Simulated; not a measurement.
# Boron trifluoride (BF₃): Born-Oppenheimer dynamics

Aim: follow boron trifluoride (BF₃) for 50 steps with a Nosé-Hoover thermostat (300 K) and see how far bonds stretch and how energy moves between motion and potential.

Method: PBE/6-31G*; program: unnamed code, Gaussian basis.

**Experimental background.**

Boron trifluoride is a planar molecule of $D_{3h}$ symmetry. A compiled B–F distance, obtained from electron diffraction and infrared data, is $1.313$ Å [8].

Compiled vibrational fundamentals for the isotopologue $^{10}$BF$_3$ are $888\ \mathrm{cm^{-1}}$ for $\nu_1$ ($A_1'$), $718\ \mathrm{cm^{-1}}$ for $\nu_2$ ($A_2''$), $1505\ \mathrm{cm^{-1}}$ for $\nu_3$ ($E'$) and $482\ \mathrm{cm^{-1}}$ for $\nu_4$ ($E'$) [6]. In absolute terms the boron mass matters most for $\nu_3$, which lies some $50\ \mathrm{cm^{-1}}$ lower in the more abundant $^{11}$BF$_3$, whereas $\nu_1$ leaves the boron atom at rest and is almost unaffected. Compared with a static calculation, vibrational averaging lengthens the bond by a few thousandths of an ångström, and anharmonicity places the fundamentals about 1–2 % below the harmonic wavenumbers.

The compiled enthalpy of formation of the gas from the elements is $-271.082\ \mathrm{kcal\,mol^{-1}}$ at 0 K [1] and $-1135.95 \pm 0.8\ \mathrm{kJ\,mol^{-1}}$ at 298.15 K [2]. The standard molar entropy of the gas at 298.15 K is given as $254.12\ \mathrm{J\,mol^{-1}\,K^{-1}}$ [5].

Compiled ionisation energies from ultraviolet photoelectron spectroscopy cover four bands. The first, assigned to $1a_2'$, has an adiabatic energy of $15.57 \pm 0.02$ eV and a vertical energy of $15.95 \pm 0.02$ eV [4]. In the same order, the values are $16.30 \pm 0.01$ and $16.67 \pm 0.01$ eV for $1e''$, $16.92 \pm 0.01$ and $17.14 \pm 0.01$ eV for $3e'$, and $18.98 \pm 0.01$ and $19.13 \pm 0.02$ eV for $1a_2''$ [4]. The assignment of the first three bands is disputed: another study gives them to $3e'$, $1a_2'$ and $1e''$, in that order [4]. The gap between adiabatic and vertical energies narrows from $0.38$ eV in the first band to $0.15$ eV in the last.

Vacuum-ultraviolet absorption was measured with synchrotron radiation on gas enriched in $^{10}$B, at pressures up to 101 kPa; the uncertainty of $\pm 0.25$ nm on each peak reflects the spectrometer resolution [3]. The absorption in this range is very weak. Peaks occur at $137.88$, $139.41$ and $140.76$ nm in one band, and at $154.56$, $157.37$ and $159.95$ nm in a second [3]. A third band has peaks at $193.97$, $195.59$, $197.04$, $198.62$, $200.16$, $201.70$ and $203.37$ nm, tentatively read as a vibrational series of a transition that changes the molecular symmetry [3]. Neighbouring peaks in this band are about $0.05$ eV apart; if the reading is right, they mark vibronic levels, and no single one gives the vertical excitation energy. At shorter wavelengths, earlier work quoted in the same paper found its longest-wavelength distinctive feature at 95 nm, with a peak cross section of 45 Mb [3].

The compiled average dipole polarizability of the ground state is $3.31 \times 10^{-24}\ \mathrm{cm^3}$ [7]. This is well above the usual electronic polarizability, about $2.4 \times 10^{-24}\ \mathrm{cm^3}$, and is unsuited to comparison with a purely electronic result.

Compiled nuclear magnetic resonance data give a $^{19}$F shift of $-131$ ppm relative to CFCl$_3$, a $^{11}$B shift of $10$ ppm relative to Et$_2$O·BF$_3$, and a one-bond $^{11}$B–$^{19}$F coupling of $15$ Hz [9].

Sources

[1] a printed reference work, on thermochemical data of barium, beryllium, bismuth, boron compounds
[2] a printed reference work, on standard thermochemical values of elements and compounds
[3] "High-resolution, vacuum-ultraviolet absorption spectrum of boron trifluoride" (2014, arXiv:1410.4737)
[4] a printed reference work, on ultraviolet photoelectron ionization energies of small molecules
[5] a printed reference work, on thermodynamic functions of common elements and compounds
[6] a printed reference work, on vibrational frequencies of planar XY3 molecules and ions
[7] a printed reference work, on average electric dipole polarizabilities of molecules
[8] a printed reference work, on gas-phase structures of small inorganic molecules
[9] a printed reference work, on NMR chemical shifts and coupling constants of heteronuclei

This is context; the session makes no direct comparison.

## Step 1: The relaxed structure

The structure was relaxed beforehand with PBE0-D4 in a triple-zeta def2 set.

SMILES `FB(F)F`, 4 atoms, charge 0, spin multiplicity 1.

Atoms are counted from 1 here; the program's logs count them from 0.

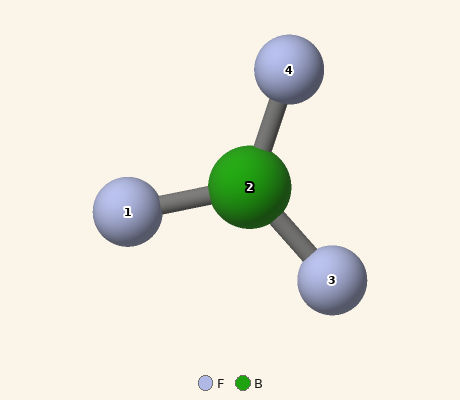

The geometry (fluorine light blue, boron green); atoms are numbered from 1 in the order of the file.

As a file:

```
F     0.5590    0.1956    1.1687
B     0.0139   -0.0151   -0.0050
F    -0.2512   -1.2386   -0.3947
F    -0.2662    0.9978   -0.7891
```

## Step 2: Dynamics

Contents of in.yaml:

```yaml
crystal:
  periodic: [false, false, false]
  atoms:
    - {symbol: F, position_ang: [0.559010, 0.195568, 1.168669]}
    - {symbol: B, position_ang: [0.013881, -0.015076, -0.005049]}
    - {symbol: F, position_ang: [-0.251184, -1.238619, -0.394717]}
    - {symbol: F, position_ang: [-0.266206, 0.997826, -0.789103]}
basis:
  gaussian: {orbitals: "6-31G*"}
magnetization: {spin_polarized: true, initial_magnetization: 0}
hamiltonian: {xc: {name: PBE}}
md: {timestep: 2 fs, n_steps: 50, ensemble: nvt_nose_hoover, temperature: 300, initial_velocities: maxwell_boltzmann, seed: 22}
```

On the command line:

```bash
$ dft run in.yaml --threads 4 --pin off --events-out ev --progress --plain --max-ram 10444MiB
```

Log:

```text
Functional definition: PBE
  name "PBE"
  cite "Perdew, Burke & Ernzerhof, Phys. Rev. Lett. 77, 3865 (1996) doi:10.1103/PhysRevLett.77.3865"
  parent pbe
  parameter kappa = 0.804
  parameter beta = 0.06672455060314922
  exchange = pbe_x(kappa = kappa, mu = beta*pi^2/3)
  correlation = pbe_c(beta = beta)
521 factors; their error is unknown
mean field evaluation 1: about -8820.3871 eV, gradient 2.9e1 eV
mean field evaluation 2: about -8816.2467 eV, gradient 4.8e1 eV
mean field evaluation 4: about -8822.6391 eV, gradient 2.4e-1 eV
mean field evaluation 8: about -8822.6060 eV, gradient 4.1e-3 eV
mean field -8822.60602944 eV, -324.2247914046 hartree, gradient 2.0e-5 eV, S^2 0.000000; 0 other end points of the search recorded, 0 dependent functions left out
the calculation of the forces begins
reference -8822.60604471 eV, -324.2247919659 hartree; 16, 16 occupied and 44, 44 virtual orbitals, 521 factors
md step     0: t =     0.00 fs  T =   300.0 K  F+E_penalty+E_count = -8822.60602944 eV  E_kin = 0.077556 eV  conserved = -8822.52847344 eV  (23 SCF iters)
these checks for a lower state are left out or cut short: starts, cluster_reference, orbital_swaps, neighbouring_geometries, increment
521 factors; their error is unknown
mean field evaluation 16: about -8822.5991 eV, gradient 6.5e-2 eV
mean field -8822.59912245 eV, -324.2245375776 hartree, gradient 4.0e-6 eV, S^2 0.000000; 0 other end points of the search recorded, 0 dependent functions left out
the calculation of the forces begins
reference -8822.59913768 eV, -324.2245381374 hartree; 16, 16 occupied and 44, 44 virtual orbitals, 521 factors
md step     1: t =     2.00 fs  T =   277.3 K  F+E_penalty+E_count = -8822.59912245 eV  E_kin = 0.071682 eV  conserved = -8822.52744127 eV  (25 SCF iters)
these checks for a lower state are left out or cut short: starts, cluster_reference, orbital_swaps, neighbouring_geometries, increment
521 factors; their error is unknown
mean field -8822.57871776 eV, -324.2237877191 hartree, gradient 5.8e-6 eV, S^2 0.000000; 0 other end points of the search recorded, 0 dependent functions left out
the calculation of the forces begins
reference -8822.57873296 eV, -324.2237882776 hartree; 16, 16 occupied and 44, 44 virtual orbitals, 521 factors
md step     2: t =     4.00 fs  T =   206.5 K  F+E_penalty+E_count = -8822.57871776 eV  E_kin = 0.053383 eV  conserved = -8822.52534030 eV  (26 SCF iters)
[... from here on, the SCF cycles and remarks between the steps are left out ...]
md step     3: t =     6.00 fs  T =   192.0 K  F+E_penalty+E_count = -8822.57480030 eV  E_kin = 0.049625 eV  conserved = -8822.52519668 eV  (26 SCF iters)
md step     4: t =     8.00 fs  T =   243.7 K  F+E_penalty+E_count = -8822.58984387 eV  E_kin = 0.062990 eV  conserved = -8822.52690857 eV  (26 SCF iters)
md step     5: t =    10.00 fs  T =   274.6 K  F+E_penalty+E_count = -8822.59885651 eV  E_kin = 0.070981 eV  conserved = -8822.52798030 eV  (26 SCF iters)
md step     6: t =    12.00 fs  T =   221.0 K  F+E_penalty+E_count = -8822.58436197 eV  E_kin = 0.057145 eV  conserved = -8822.52737504 eV  (25 SCF iters)
md step     7: t =    14.00 fs  T =   108.6 K  F+E_penalty+E_count = -8822.55376847 eV  E_kin = 0.028074 eV  conserved = -8822.52589603 eV  (25 SCF iters)
md step     8: t =    16.00 fs  T =    17.1 K  F+E_penalty+E_count = -8822.52892694 eV  E_kin = 0.004426 eV  conserved = -8822.52472709 eV  (26 SCF iters)
md step     9: t =    18.00 fs  T =    12.8 K  F+E_penalty+E_count = -8822.52771861 eV  E_kin = 0.003314 eV  conserved = -8822.52463964 eV  (20 SCF iters)
md step    10: t =    20.00 fs  T =   100.6 K  F+E_penalty+E_count = -8822.55145521 eV  E_kin = 0.025998 eV  conserved = -8822.52573821 eV  (26 SCF iters)
md step    11: t =    22.00 fs  T =   218.1 K  F+E_penalty+E_count = -8822.58329252 eV  E_kin = 0.056374 eV  conserved = -8822.52734847 eV  (26 SCF iters)
md step    12: t =    24.00 fs  T =   277.9 K  F+E_penalty+E_count = -8822.59933670 eV  E_kin = 0.071846 eV  conserved = -8822.52816779 eV  (26 SCF iters)
md step    13: t =    26.00 fs  T =   242.7 K  F+E_penalty+E_count = -8822.58892663 eV  E_kin = 0.062731 eV  conserved = -8822.52713855 eV  (26 SCF iters)
md step    14: t =    28.00 fs  T =   174.1 K  F+E_penalty+E_count = -8822.56899772 eV  E_kin = 0.045001 eV  conserved = -8822.52516205 eV  (26 SCF iters)
md step    15: t =    30.00 fs  T =   173.5 K  F+E_penalty+E_count = -8822.56850034 eV  E_kin = 0.044857 eV  conserved = -8822.52500987 eV  (26 SCF iters)
md step    16: t =    32.00 fs  T =   246.8 K  F+E_penalty+E_count = -8822.58929303 eV  E_kin = 0.063790 eV  conserved = -8822.52713123 eV  (26 SCF iters)
md step    17: t =    34.00 fs  T =   288.9 K  F+E_penalty+E_count = -8822.60110156 eV  E_kin = 0.074691 eV  conserved = -8822.52838503 eV  (25 SCF iters)
md step    18: t =    36.00 fs  T =   234.4 K  F+E_penalty+E_count = -8822.58530779 eV  E_kin = 0.060590 eV  conserved = -8822.52703715 eV  (24 SCF iters)
md step    19: t =    38.00 fs  T =   148.1 K  F+E_penalty+E_count = -8822.56062786 eV  E_kin = 0.038282 eV  conserved = -8822.52492768 eV  (25 SCF iters)
md step    20: t =    40.00 fs  T =   139.3 K  F+E_penalty+E_count = -8822.55777101 eV  E_kin = 0.036002 eV  conserved = -8822.52456384 eV  (26 SCF iters)
md step    21: t =    42.00 fs  T =   228.9 K  F+E_penalty+E_count = -8822.58234040 eV  E_kin = 0.059172 eV  conserved = -8822.52625822 eV  (26 SCF iters)
md step    22: t =    44.00 fs  T =   326.8 K  F+E_penalty+E_count = -8822.60908371 eV  E_kin = 0.084487 eV  conserved = -8822.52814863 eV  (26 SCF iters)
md step    23: t =    46.00 fs  T =   328.4 K  F+E_penalty+E_count = -8822.60908479 eV  E_kin = 0.084885 eV  conserved = -8822.52829653 eV  (25 SCF iters)
md step    24: t =    48.00 fs  T =   221.4 K  F+E_penalty+E_count = -8822.57922985 eV  E_kin = 0.057241 eV  conserved = -8822.52654543 eV  (26 SCF iters)
md step    25: t =    50.00 fs  T =    96.7 K  F+E_penalty+E_count = -8822.54488861 eV  E_kin = 0.024993 eV  conserved = -8822.52472760 eV  (26 SCF iters)
md step    26: t =    52.00 fs  T =    51.0 K  F+E_penalty+E_count = -8822.53289357 eV  E_kin = 0.013196 eV  conserved = -8822.52466871 eV  (26 SCF iters)
md step    27: t =    54.00 fs  T =    92.3 K  F+E_penalty+E_count = -8822.54472335 eV  E_kin = 0.023854 eV  conserved = -8822.52599012 eV  (26 SCF iters)
md step    28: t =    56.00 fs  T =   151.9 K  F+E_penalty+E_count = -8822.56088701 eV  E_kin = 0.039282 eV  conserved = -8822.52700081 eV  (25 SCF iters)
md step    29: t =    58.00 fs  T =   171.1 K  F+E_penalty+E_count = -8822.56532802 eV  E_kin = 0.044242 eV  conserved = -8822.52686636 eV  (25 SCF iters)
md step    30: t =    60.00 fs  T =   152.4 K  F+E_penalty+E_count = -8822.55916325 eV  E_kin = 0.039397 eV  conserved = -8822.52595018 eV  (26 SCF iters)
md step    31: t =    62.00 fs  T =   145.3 K  F+E_penalty+E_count = -8822.55609494 eV  E_kin = 0.037561 eV  conserved = -8822.52510916 eV  (26 SCF iters)
md step    32: t =    64.00 fs  T =   196.1 K  F+E_penalty+E_count = -8822.56885963 eV  E_kin = 0.050705 eV  conserved = -8822.52520238 eV  (26 SCF iters)
md step    33: t =    66.00 fs  T =   297.1 K  F+E_penalty+E_count = -8822.59560933 eV  E_kin = 0.076799 eV  conserved = -8822.52656638 eV  (26 SCF iters)
md step    34: t =    68.00 fs  T =   371.6 K  F+E_penalty+E_count = -8822.61559120 eV  E_kin = 0.096070 eV  conserved = -8822.52825005 eV  (26 SCF iters)
md step    35: t =    70.00 fs  T =   334.8 K  F+E_penalty+E_count = -8822.60493814 eV  E_kin = 0.086563 eV  conserved = -8822.52813296 eV  (25 SCF iters)
md step    36: t =    72.00 fs  T =   204.1 K  F+E_penalty+E_count = -8822.56771045 eV  E_kin = 0.052772 eV  conserved = -8822.52548672 eV  (25 SCF iters)
md step    37: t =    74.00 fs  T =   118.5 K  F+E_penalty+E_count = -8822.54316891 eV  E_kin = 0.030630 eV  conserved = -8822.52357671 eV  (24 SCF iters)
md step    38: t =    76.00 fs  T =   172.8 K  F+E_penalty+E_count = -8822.55847070 eV  E_kin = 0.044673 eV  conserved = -8822.52530219 eV  (26 SCF iters)
md step    39: t =    78.00 fs  T =   285.7 K  F+E_penalty+E_count = -8822.58944486 eV  E_kin = 0.073861 eV  conserved = -8822.52785260 eV  (26 SCF iters)
md step    40: t =    80.00 fs  T =   322.0 K  F+E_penalty+E_count = -8822.59780892 eV  E_kin = 0.083240 eV  conserved = -8822.52787140 eV  (25 SCF iters)
md step    41: t =    82.00 fs  T =   263.1 K  F+E_penalty+E_count = -8822.57981813 eV  E_kin = 0.068011 eV  conserved = -8822.52611784 eV  (26 SCF iters)
md step    42: t =    84.00 fs  T =   191.5 K  F+E_penalty+E_count = -8822.55928738 eV  E_kin = 0.049500 eV  conserved = -8822.52489874 eV  (26 SCF iters)
md step    43: t =    86.00 fs  T =   173.6 K  F+E_penalty+E_count = -8822.55427075 eV  E_kin = 0.044874 eV  conserved = -8822.52517565 eV  (25 SCF iters)
md step    44: t =    88.00 fs  T =   198.2 K  F+E_penalty+E_count = -8822.56100520 eV  E_kin = 0.051229 eV  conserved = -8822.52626314 eV  (26 SCF iters)
md step    45: t =    90.00 fs  T =   206.0 K  F+E_penalty+E_count = -8822.56290557 eV  E_kin = 0.053259 eV  conserved = -8822.52693033 eV  (26 SCF iters)
md step    46: t =    92.00 fs  T =   158.0 K  F+E_penalty+E_count = -8822.54927305 eV  E_kin = 0.040852 eV  conserved = -8822.52644610 eV  (25 SCF iters)
md step    47: t =    94.00 fs  T =    79.6 K  F+E_penalty+E_count = -8822.52709060 eV  E_kin = 0.020570 eV  conserved = -8822.52505038 eV  (25 SCF iters)
md step    48: t =    96.00 fs  T =    47.3 K  F+E_penalty+E_count = -8822.51735439 eV  E_kin = 0.012223 eV  conserved = -8822.52394465 eV  (26 SCF iters)
md step    49: t =    98.00 fs  T =   121.1 K  F+E_penalty+E_count = -8822.53650763 eV  E_kin = 0.031309 eV  conserved = -8822.52441109 eV  (26 SCF iters)
these checks for a lower state are left out or cut short: starts, cluster_reference, orbital_swaps, neighbouring_geometries, increment
521 factors; their error is unknown
mean field evaluation 384: about -8822.6135 eV, gradient 4.4e-3 eV
mean field -8822.57738715 eV, -324.2237388199 hartree, gradient 7.5e-6 eV, S^2 0.000000; 0 other end points of the search recorded, 0 dependent functions left out
the calculation of the forces begins
reference -8822.57740223 eV, -324.2237393741 hartree; 16, 16 occupied and 44, 44 virtual orbitals, 521 factors
521 factors; their error is unknown
mean field -8822.57738715 eV, -324.2237388199 hartree, gradient 7.5e-6 eV, S^2 0.000000; 1 other end points of the search recorded, 0 dependent functions left out
the calculation of the forces begins
reference -8822.57740223 eV, -324.2237393741 hartree; 16, 16 occupied and 44, 44 virtual orbitals, 521 factors
md step    50: t =   100.00 fs  T =   275.7 K  F+E_penalty+E_count = -8822.57738715 eV  E_kin = 0.071277 eV  conserved = -8822.52630146 eV  (24 SCF iters)
Total energy: -8822.57740223 eV, -324.2237393741 hartree
Atom 0 at     0.573437     0.228440     1.195345 Å, force    -0.449433    -0.671705    -0.885966 eV/Å
Atom 1 at     0.011852    -0.048532    -0.003925 Å, force     0.215185     1.551508     0.222407 eV/Å
Atom 2 at    -0.265459    -1.273148    -0.420798 Å, force     0.112999     0.061644     0.241549 eV/Å
Atom 3 at    -0.265203     1.018519    -0.790337 Å, force     0.121249    -0.941448     0.422009 eV/Å
Dipole moment:    -0.005413    -0.056650    -0.002652 e Å
```

It took 16 s on 4 threads of Intel Xeon 6975P-C, shared host.

## Step 3: The trajectory

Every 4 steps, with energies from the start:

```
time (fs)  T (K)  potential (meV)  conserved (meV)  B2–F3 (Å)
      0.0    300              0.0             0.00      1.311
      8.0    244             16.2             1.56      1.309
     16.0     17             77.1             3.75      1.393
     24.0    278              6.7             0.30      1.334
     32.0    247             16.7             1.34      1.292
     40.0    139             48.3             3.91      1.350
     48.0    221             26.8             1.93      1.306
     56.0    152             45.1             1.47      1.336
     64.0    196             37.2             3.27      1.368
     72.0    204             38.3             2.99      1.279
     80.0    322              8.2             0.60      1.327
     88.0    198             45.0             2.21      1.374
     96.0     47             88.7             4.53      1.319
```

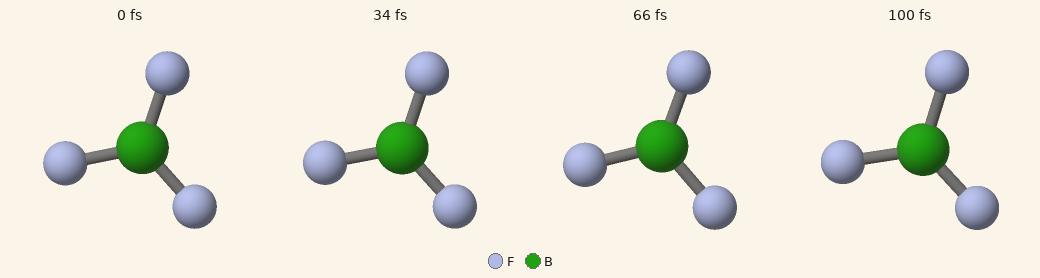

Four frames; sticks are those of the first frame.

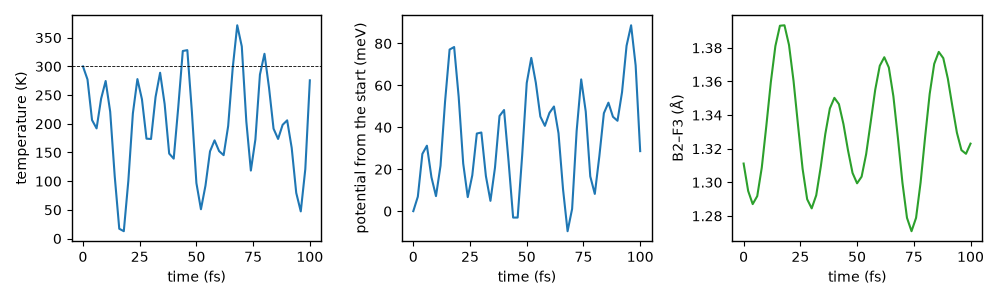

Temperature (the set value dashed), potential energy and the bond that swings most.

Positions (Å) and forces (eV/Å) at 100.0 fs:

```xyz
4

F     0.573    0.228    1.195   -0.449   -0.672   -0.886
B     0.012   -0.049   -0.004    0.215    1.552    0.222
F    -0.265   -1.273   -0.421    0.113    0.062    0.242
F    -0.265    1.019   -0.790    0.121   -0.941    0.422
```

## Step 4: Results

```
                              quantity                         value
                                length            50 steps of 2.0 fs
     temperature, first and last frame                    300, 276 K
              temperature, second half  mean 188 K, from 47 to 372 K
                swing of the potential                        98 meV
largest change of the conserved energy                      4.90 meV
                        range of B2–F3              1.271 to 1.393 Å
```

In words: The temperature starts at 300 K and ranges from 13 to 372 K; in so small a system it swings widely. The conserved energy moves by 4.90 meV, 5.0 % of the potential's swing. B2–F3 swings most, by 0.12 Å; no bond breaks. A run of 100 fs gives no averages.
